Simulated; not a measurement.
# SrCl2: response properties, part 2 of 2

The task, for SrCl2: find the equilibrium cell, relax to small forces and stress, get the zone-centre modes and get the elastic tensor.

DFT LDA, scalar-relativistic, plane waves, PAW. Earlier steps stand in the parts before.

### 5 Linear response at Γ

input.yaml

```yaml
crystal:
  lattice:
    - [0.0, 3.400173446, 3.400173446]
    - [3.400173446, 0.0, 3.400173446]
    - [3.400173446, 3.400173446, 0.0]
  atoms:
    - { symbol: Sr, position: [0.0, 0.0, 0.0] }
    - { symbol: Cl, position: [0.25, 0.25, 0.25] }
    - { symbol: Cl, position: [0.75, 0.75, 0.75] }
basis:
  ecutwfc: 420
kpoints:
  mp_grid: { grid: [6, 6, 6] }
hamiltonian:
  xc: lda
scf:
  occupations: { method: fixed }
output:
  eigenvalues: true
phonons:
  method: dfpt
  dielectric: true
  rigid_motions: translations
  eigenvectors: true
```

On the command line:

```bash
$ dft run input.yaml --threads 2 --pin off --max-ram 5120MiB --backend cpu --events-out ev --progress --plain --runs-dir out
```

What it wrote:

```text
Warning: RAYON_NUM_THREADS=2 ignored (pool sized by the plan → 2); use --threads N
Engine: dft, x86_64-unknown-linux-gnu
Pseudopotentials: kind: paw
Pseudopotential: Sr, paw, valence charge 10, recommended cutoff 420 eV (normal), Sr.paw
Pseudopotential: Cl, paw, valence charge 7, recommended cutoff 420 eV (normal), Cl.paw
Functional definition: SPW92
  exchange = slater_x
  correlation = pw_c
Crystal: 3 atoms, lattice volume = 78.620 Å³
Basis set: ecut = 420 eV, 1471 PW (Γ), exchange–correlation on 72×72×72 points (8 copies of the dense FFT grid, shifted against one another)
Bands: 16, of which v1, the nominal top of the filled ones, is band 12 counted from 1 (11 counted from 0)
Symmetry: 48 space group operations
k-points: 46 of 216 (irreducible under 4 space group operations, time reversal used)
Non-local potential: Sr, projectors of the file, l = 0: 3, l = 1: 2, l = 2: 2
Non-local potential: Cl, projectors of the file, l = 0: 2, l = 1: 2, l = 2: 2
PAW form: soft (Blöchl's): semilocal exchange-correlation on the pseudo side does not see the compensation charge
PAW frozen core: Sr, regenerated for the run's functional, and the local potential with it (the file was generated under x = pbe(κ = 0.804, μ = 0.2195149727645171), c = pbe(β = 0.06672455060314922))
PAW frozen core: Cl, regenerated for the run's functional, and the local potential with it (the file was generated under x = pbe(κ = 0.804, μ = 0.2195149727645171), c = pbe(β = 0.06672455060314922))
PAW one-centre angular grid: Sr, 110 points (default); XC on 64 Gauss nodes
PAW one-centre angular grid: Cl, 110 points (default); XC on 64 Gauss nodes
Initial density: superposition of atomic densities (neutral atoms: chi_scale 0, normalization atom), corrected by the library's trained network
Initial wavefunctions: pseudopotential atomic-orbital guess
Functional: x = slater, c = lda
SCF iter   1: F=—  HF=-5540.104084 eV  |F-HF|=—  |Δ(HF+E_count)|=         —  Δρ=6.49e-3  dr2=3.32e-2  ethr=1.77e-3  ⟨swp⟩=6.5  Hψ=4482  notcnv=0  defer=64
preconditioner: auto → none  [insulator: Δε(μ)=4.978 eV  Ē_g=13.935 eV  n_scr=14 (ndim 8)  ℏωp=19.6 eV  f_vac=0.075  ε∞_Penn≈3.0]
SCF iter   2: F=—  HF=-5540.095293 eV  |F-HF|=—  |Δ(HF+E_count)|=   8.79e-3  Δρ=2.89e-3  dr2=2.92e-3  ethr=1.38e-4  ⟨swp⟩=3.1  Hψ=1549  notcnv=0  defer=86
SCF iter   3: F=—  HF=-5540.094651 eV  |F-HF|=—  |Δ(HF+E_count)|=   6.42e-4  Δρ=1.19e-3  dr2=5.45e-4  ethr=1.22e-5  ⟨swp⟩=2.8  Hψ=1152  notcnv=0  defer=89
SCF iter   4: F=—  HF=-5540.094533 eV  |F-HF|=—  |Δ(HF+E_count)|=   1.19e-4  Δρ=4.45e-5  dr2=7.93e-7  ethr=2.27e-6  ⟨swp⟩=1.2  Hψ=778  notcnv=0  defer=74
SCF iter   5: F=—  HF=-5540.094534 eV  |F-HF|=—  |Δ(HF+E_count)|=   1.22e-6  Δρ=1.12e-5  dr2=4.89e-8  ethr=3.30e-9  ⟨swp⟩=3.2  Hψ=1597  notcnv=0  defer=25
SCF iter   6: F=—  HF=-5540.094534 eV  |F-HF|=—  |Δ(HF+E_count)|=   1.56e-8  Δρ=2.84e-6  dr2=2.18e-9  ethr=2.04e-10  ⟨swp⟩=2.1  Hψ=1258  notcnv=0  defer=25
SCF iter   7: F=-5540.094534 eV  HF=-5540.094534 eV  |F-HF|=9.09e-13  |Δ(HF+E_count)|=  5.98e-10  Δρ=1.73e-7  dr2=7.44e-12  ethr=1.00e-12  ⟨swp⟩=11.7  Hψ=5831  notcnv=0
SCF 1 converged in 7 iterations: F = -5540.094534 eV  dr2 = 7.44e-12
NSCF: frozen V_eff on 2 k-points
DFPT response loops at Γ: preconditioner auto → none (the input reference at scf.mixing.eps_inf says where Resta's filter doesn't serve); β = 0.50; Broyden in place of MSR1
SCF converged after 7 iterations
Free energy (F): -5540.094534 eV
Harris-Foulkes:  -5540.094534 eV  (|F-HF|=9.09e-13)
Internal energy: -5540.094534 eV  (E = F + TS)
E sigma→0 (E₀):  -5540.094534 eV
Fermi energy:    3.621744 eV
--- Per-component energies (eV) ---
  E_band       = -135.083695
  E_kinetic    = 569.898719
  E_local      = -1140.406283  (includes V_loc(G=0)·N_el)
  E_nonlocal   = 266.565558
  E_hartree    = 307.761297
  E_xc         = -384.943338
  E_vxc        = -406.725501  (∫ρ·V_xc dr)
  E_paw        = -3847.715942  (= ΣΔE_a)
  E_vpaw       = -39.938997  (= ΣTr[D̂ρ^β])
  E_aug_tail   = 0.000198  (compensation charges beyond the density's cutoff)
  E_ewald      = -1311.929862
  E_core_change = 0.675119  (= ΣΔE_core)
  E_smearing   = -0.000000  (= −TS)
  E_closure    = 0.000000  (closes the sum)
  Σ components = -5540.094534   (vs F -5540.094534, Δ=0.00e0)
--- Band table (eV; the first three rows and the last of 46) ---
  k-point 0: bands = ["-28.8782", "-10.9448", "-10.9448", "-10.9448", "-9.8892", "-8.8404", "1.1556", "1.1556", "1.1556", "3.2457", "3.2457", "3.2457", "8.7952", "9.3991", "9.3991", "12.3780"]
  k-point 1: bands = ["-28.8768", "-11.1180", "-10.9503", "-10.9503", "-9.6435", "-8.9087", "1.2726", "1.2726", "1.3848", "2.8788", "3.0673", "3.0673", "9.4340", "9.6564", "9.6564", "11.4742"]
  k-point 2: bands = ["-28.8740", "-11.3418", "-10.9613", "-10.9613", "-9.3982", "-8.9046", "1.5612", "1.5612", "1.8168", "2.2728", "2.6901", "2.6901", "10.0350", "10.0350", "10.2509", "11.6829"]
  k-point 45: bands = ["-28.8712", "-11.3280", "-11.2207", "-10.9873", "-9.0687", "-8.9253", "0.9803", "1.1625", "2.1159", "2.2815", "3.1502", "3.2450", "9.5585", "10.4334", "10.9438", "11.1093"]
--- Phonons (Γ-DFPT): 2 representative perturbations + reference, on 46 of 216 k-points (Σ response iterations 6) ---
  k mesh reduced under 4 symmetry operations, with k and −k counted as one. Each operation leaves every solved perturbation unchanged. A smaller set is not considered because the run solves the response to a homogeneous field
  ASR residual: 1.412e-4 → 0.000e0 eV/Å²; symmetrization residual: 4.205e-6 eV/Å²
  ASR residual per site (eV/Å²): 9.43e-5 1.41e-4 1.41e-4
  Γ frequencies (cm⁻¹): 0.00 0.00 0.00 155.21 155.21 155.21 191.41 191.41 191.41
  ε∞ (high-frequency dielectric tensor):
        3.127635    -0.000000    -0.000000
        0.000000     3.127635     0.000000
        0.000000     0.000000     3.127635
  ε⁰ (static dielectric tensor: ions relaxed, cell fixed):
        7.231118    -0.000000    -0.000000
       -0.000000     7.231118    -0.000000
       -0.000000    -0.000000     7.231118
  ε⁰ − ε∞ (ionic part):
        4.103484    -0.000000    -0.000000
       -0.000000     4.103484    -0.000000
       -0.000000    -0.000000     4.103484
  softest optical mode at Γ: 155.21 cm⁻¹; the repairs (sum rule, projections) moved no ω² at Γ by more than (1.17 cm⁻¹)²
  Born effective charges Z* (e; rows j = field, columns β = displacement):
    site 0:
         2.48788    0.00000    0.00000
         0.00000    2.48788   -0.00000
         0.00000    0.00000    2.48788
    site 1:
        -1.24394    0.00000   -0.00000
         0.00000   -1.24394    0.00000
         0.00000   -0.00000   -1.24394
    site 2:
        -1.24394   -0.00000    0.00000
         0.00000   -1.24394    0.00000
         0.00000   -0.00000   -1.24394
  Z* charge neutrality: 1.078e-6 e pre-enforcement
  k-mesh period / interband length: 28.9 Å / 1.33 Å = 21.75 at k = (0.0000, 0.0000, 0.0000), direct gap 5.550 eV — 14 or more, which is no proof of convergence
  optical modes at Γ without the LO–TO term, one row a degenerate level:
      ω (cm⁻¹)  modes    IR ((D/Å)²/amu)
        155.21      3            10.9314
        191.41      3             0.0000
  optical modes at Γ + LO–TO along q̂ = [1.0000, 0.0000, 0.0000]:
      ω (cm⁻¹)  modes    IR ((D/Å)²/amu)
        155.21      2             7.2876
        191.41      3             0.0000
        236.00      1             3.6438
  optical modes at Γ + LO–TO along q̂ = [0.0000, 1.0000, 0.0000]:
      ω (cm⁻¹)  modes    IR ((D/Å)²/amu)
        155.21      2             7.2876
        191.41      3             0.0000
        236.00      1             3.6438
  optical modes at Γ + LO–TO along q̂ = [0.0000, 0.0000, 1.0000]:
      ω (cm⁻¹)  modes    IR ((D/Å)²/amu)
        155.21      2             7.2876
        191.41      3             0.0000
        236.00      1             3.6438
```

Run time: 29 s. Hardware: 2 threads of Intel Xeon at 2.50GHz (Skylake/Cascade Lake), shared host; peak memory 0.54 GiB.

Optical levels at the zone centre, without the three acoustic modes and without the macroscopic field of LO modes (i: imaginary):

| cm⁻¹ | meV | modes | IR intensity ((D/Å)²/amu) |
| --- | --- | --- | --- |
| 155 | 19.2 | 3 | 10.93 |
| 191 | 23.7 | 3 | 0.00 |

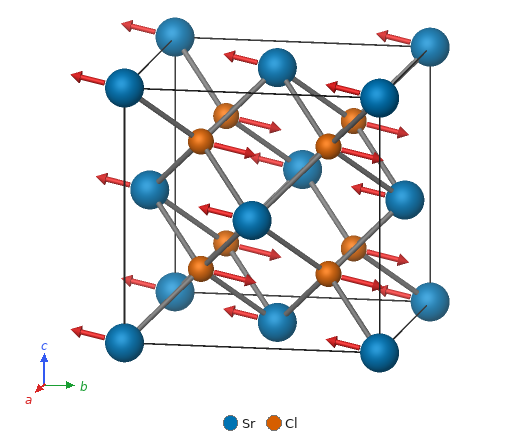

Displacements in the lowest optical mode (155 cm⁻¹), as red arrows in proportion to each atom's move. It is one member of a degenerate level, so its direction within the level is arbitrary.

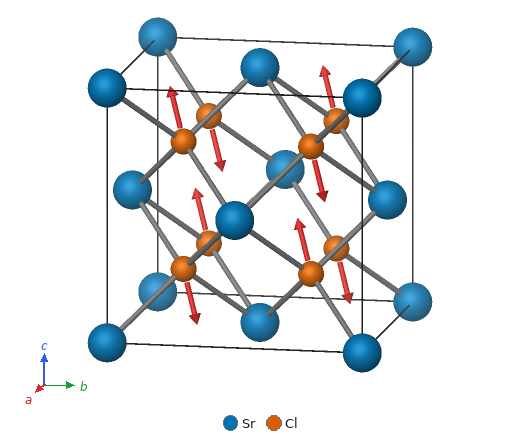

Displacements in the highest mode (191 cm⁻¹), as red arrows in proportion to each atom's move. It is one member of a degenerate level, so its direction within the level is arbitrary.

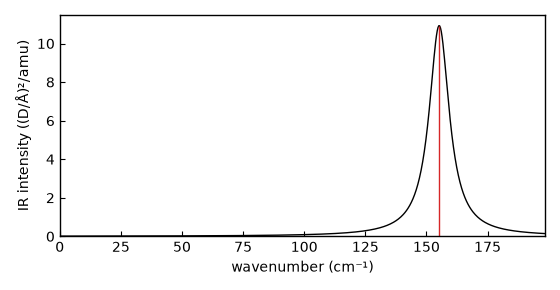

Infrared lines of the transverse modes: the levels as red sticks, and their sum with Lorentzian lines 10 cm⁻¹ wide (a width chosen for the drawing).

Diagonal Born charges in e, distinct sites:

| atom | Z*xx | Z*yy | Z*zz | mean |
| --- | --- | --- | --- | --- |
| Sr1 | 2.49 | 2.49 | 2.49 | 2.49 |
| Cl2 | -1.24 | -1.24 | -1.24 | -1.24 |

Each polar mode adds Δε = (4.92064×10⁷/V)·S/ν² along x (S its oscillator strength in e²/amu, ν in cm⁻¹, V = 78.62 Å³):

| ν (cm⁻¹) | S_xx | Δε |
| --- | --- | --- |
| 155.2 | 0.1579 | 4.10 |

The sum is 4.10; with ε∞,xx = 3.13 that makes 7.23, and the run's static tensor has 7.23.

For a wave vector along x the longitudinal modes lie at 236 cm⁻¹. The Lyddane–Sachs–Teller product Π(ν_LO/ν_TO)² = 2.31 matches ε0/ε∞ = 2.31.

### 6 Strained cells: the elastic tensor

Changes to input.yaml since step 5:

```diff
@@ -18,7 +18,7 @@
 output:
+  forces: true
+  stress: true
   eigenvalues: true
-phonons:
-  method: dfpt
-  dielectric: true
-  rigid_motions: translations
-  eigenvectors: true
+elastic:
+  mode: relaxed_ion
+  stencil: two_point
```

On the command line:

```bash
$ dft run input.yaml --threads 2 --pin off --max-ram 5120MiB --backend cpu --events-out ev --progress --plain --runs-dir out
```

What it wrote, cut to the lines that bear on the results:

```text
Warning: RAYON_NUM_THREADS=2 ignored (pool sized by the plan → 2); use --threads N
[...]
[... 4 set-up lines as earlier in the session ...]
[...]
Crystal: 3 atoms, lattice volume = 78.620 Å³
Basis set: ecut = 420 eV, 1471 PW (Γ)
Bands: 16, of which v1, the nominal top of the filled ones, is band 12 counted from 1 (11 counted from 0)
[... 2 set-up lines as earlier in the session ...]
k-points: 16 of 216
[...]
SCF iter   1: F=—  HF=-5540.104003 eV  |F-HF|=—  |Δ(HF+E_count)|=         —  Δρ=6.50e-3  dr2=3.33e-2  ethr=1.77e-3  ⟨swp⟩=6.5  Hψ=1555  notcnv=0  defer=20
[...]
  moduli (Voigt/Reuss/Hill, GPa): K = 44.09/44.09/44.09   G = 18.30/15.22/16.76   E = 44.62   ν = 0.331
  mechanically stable: yes (min eigenvalue of sym C = 11.63 GPa)
  strain η (Voigt 11):  stress-route row diagonal C_11 = 81.81 GPa, energy-path curvature d²(F+E_count+ΔE)/dδ²/Ω₀ = 81.81 GPa
         δ    σ_11 (GPa)             F (eV)   n_scf  n_hpsi   n_pw
    -2.000e-3      -0.1609       -5540.0944560       7    9251   1548   relax 0 steps, max|allowed force component| 1.39e-17 eV/Å
     2.000e-3       0.1663       -5540.0944495       6    8985   1572   relax 0 steps, max|allowed force component| 1.39e-17 eV/Å
  strain η (Voigt 23):  stress-route row diagonal C_44 = 11.63 GPa, energy-path curvature d²(F+E_count+ΔE)/dδ²/Ω₀ = 11.63 GPa
         δ    σ_23 (GPa)             F (eV)   n_scf  n_hpsi   n_pw
    -2.000e-3      -0.0233       -5540.0945217       2    7271   1568   relax 3 steps, max|allowed force component| 4.14e-8 eV/Å
     2.000e-3       0.0233       -5540.0945217       2    7299   1568   relax 2 steps, max|allowed force component| 2.12e-7 eV/Å
```

Wall time 23 s (2 threads of Intel Xeon at 2.50GHz (Skylake/Cascade Lake), shared host); peak memory 0.4 GiB.

Derived from the tensor and the density, 3.348 g/cm³, with v_l = √((B+4G/3)/ρ), v_t = √(G/ρ), v_m = [(2/v_t³+1/v_l³)/3]^(−1/3) and Θ = (ħ/k_B)·v_m·(6π²n/V)^(1/3):

| quantity | value |
| --- | --- |
| bulk modulus B | 44.1 GPa |
| shear modulus G | 16.8 GPa |
| B/G | 2.63 |
| universal anisotropy index | 1.01 |
| sound speeds v_l, v_t | 4454, 2237 m/s |
| Debye temperature Θ | 251 K |

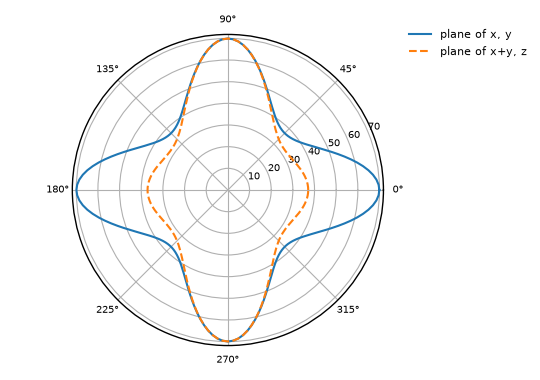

Young's modulus (GPa, as the radius) by direction in planes through the Cartesian axes; the angle runs from the first direction named to the second, and planes that repeat another are left out.

### 7 Outcome

This closing draws on all 2 parts. Changes of volume or cell count from the first structure of part 1.

| quantity | value |
| --- | --- |
| relaxed cell (conventional) | a = 6.800 Å, b = 6.800 Å, c = 6.800 Å, α = 90.00°, β = 90.00°, γ = 90.00° |
| space group (0.01 Å) | Fm-3m (No. 225) |
| volume | 26.21 Å³/atom |
| formation energy (elements from runs with the same settings, not shown) | -2.75 eV/atom |
| optical modes at Γ (without the LO field) | 155 to 191 cm⁻¹ |
| ε∞, principal values | 3.13 |
| ε0 with the ions free | 7.2 |
| mean Born charges | Sr +2.49, Cl -1.24 e |
| LO modes for q along x | 236 cm⁻¹ |
| C11, C12, C44 (relaxed-ion) | 82, 25, 12 GPa |
| B, G, E (Hill) (relaxed-ion) | 44, 17, 45 GPa |
| Poisson ratio (relaxed-ion) | 0.33 |
| Debye temperature | 251 K |

In words: The relaxed volume is 7.4 % smaller than at the start. LDA usually gives cells that are too small. No zone-centre mode is imaginary. That tests stability at Γ alone. The ions give 57 % of the static dielectric constant. Measured lines, each beside the nearest calculated frequency (matched by position alone): 147 measured, 155 calculated; 243 measured, 236 calculated; 182 measured, 191 calculated cm⁻¹; the first is 147 cm⁻¹ (a printed reference work, data compilation). The tensor is positive definite (least eigenvalue 12 GPa), so the crystal resists every homogeneous strain. By Pugh's rule of thumb B/G = 2.63 (over 1.75) points to a ductile solid (a rule drawn from metals; insulators like this are brittle in practice); Young's modulus ranges from about 32 to 70 GPa with direction.
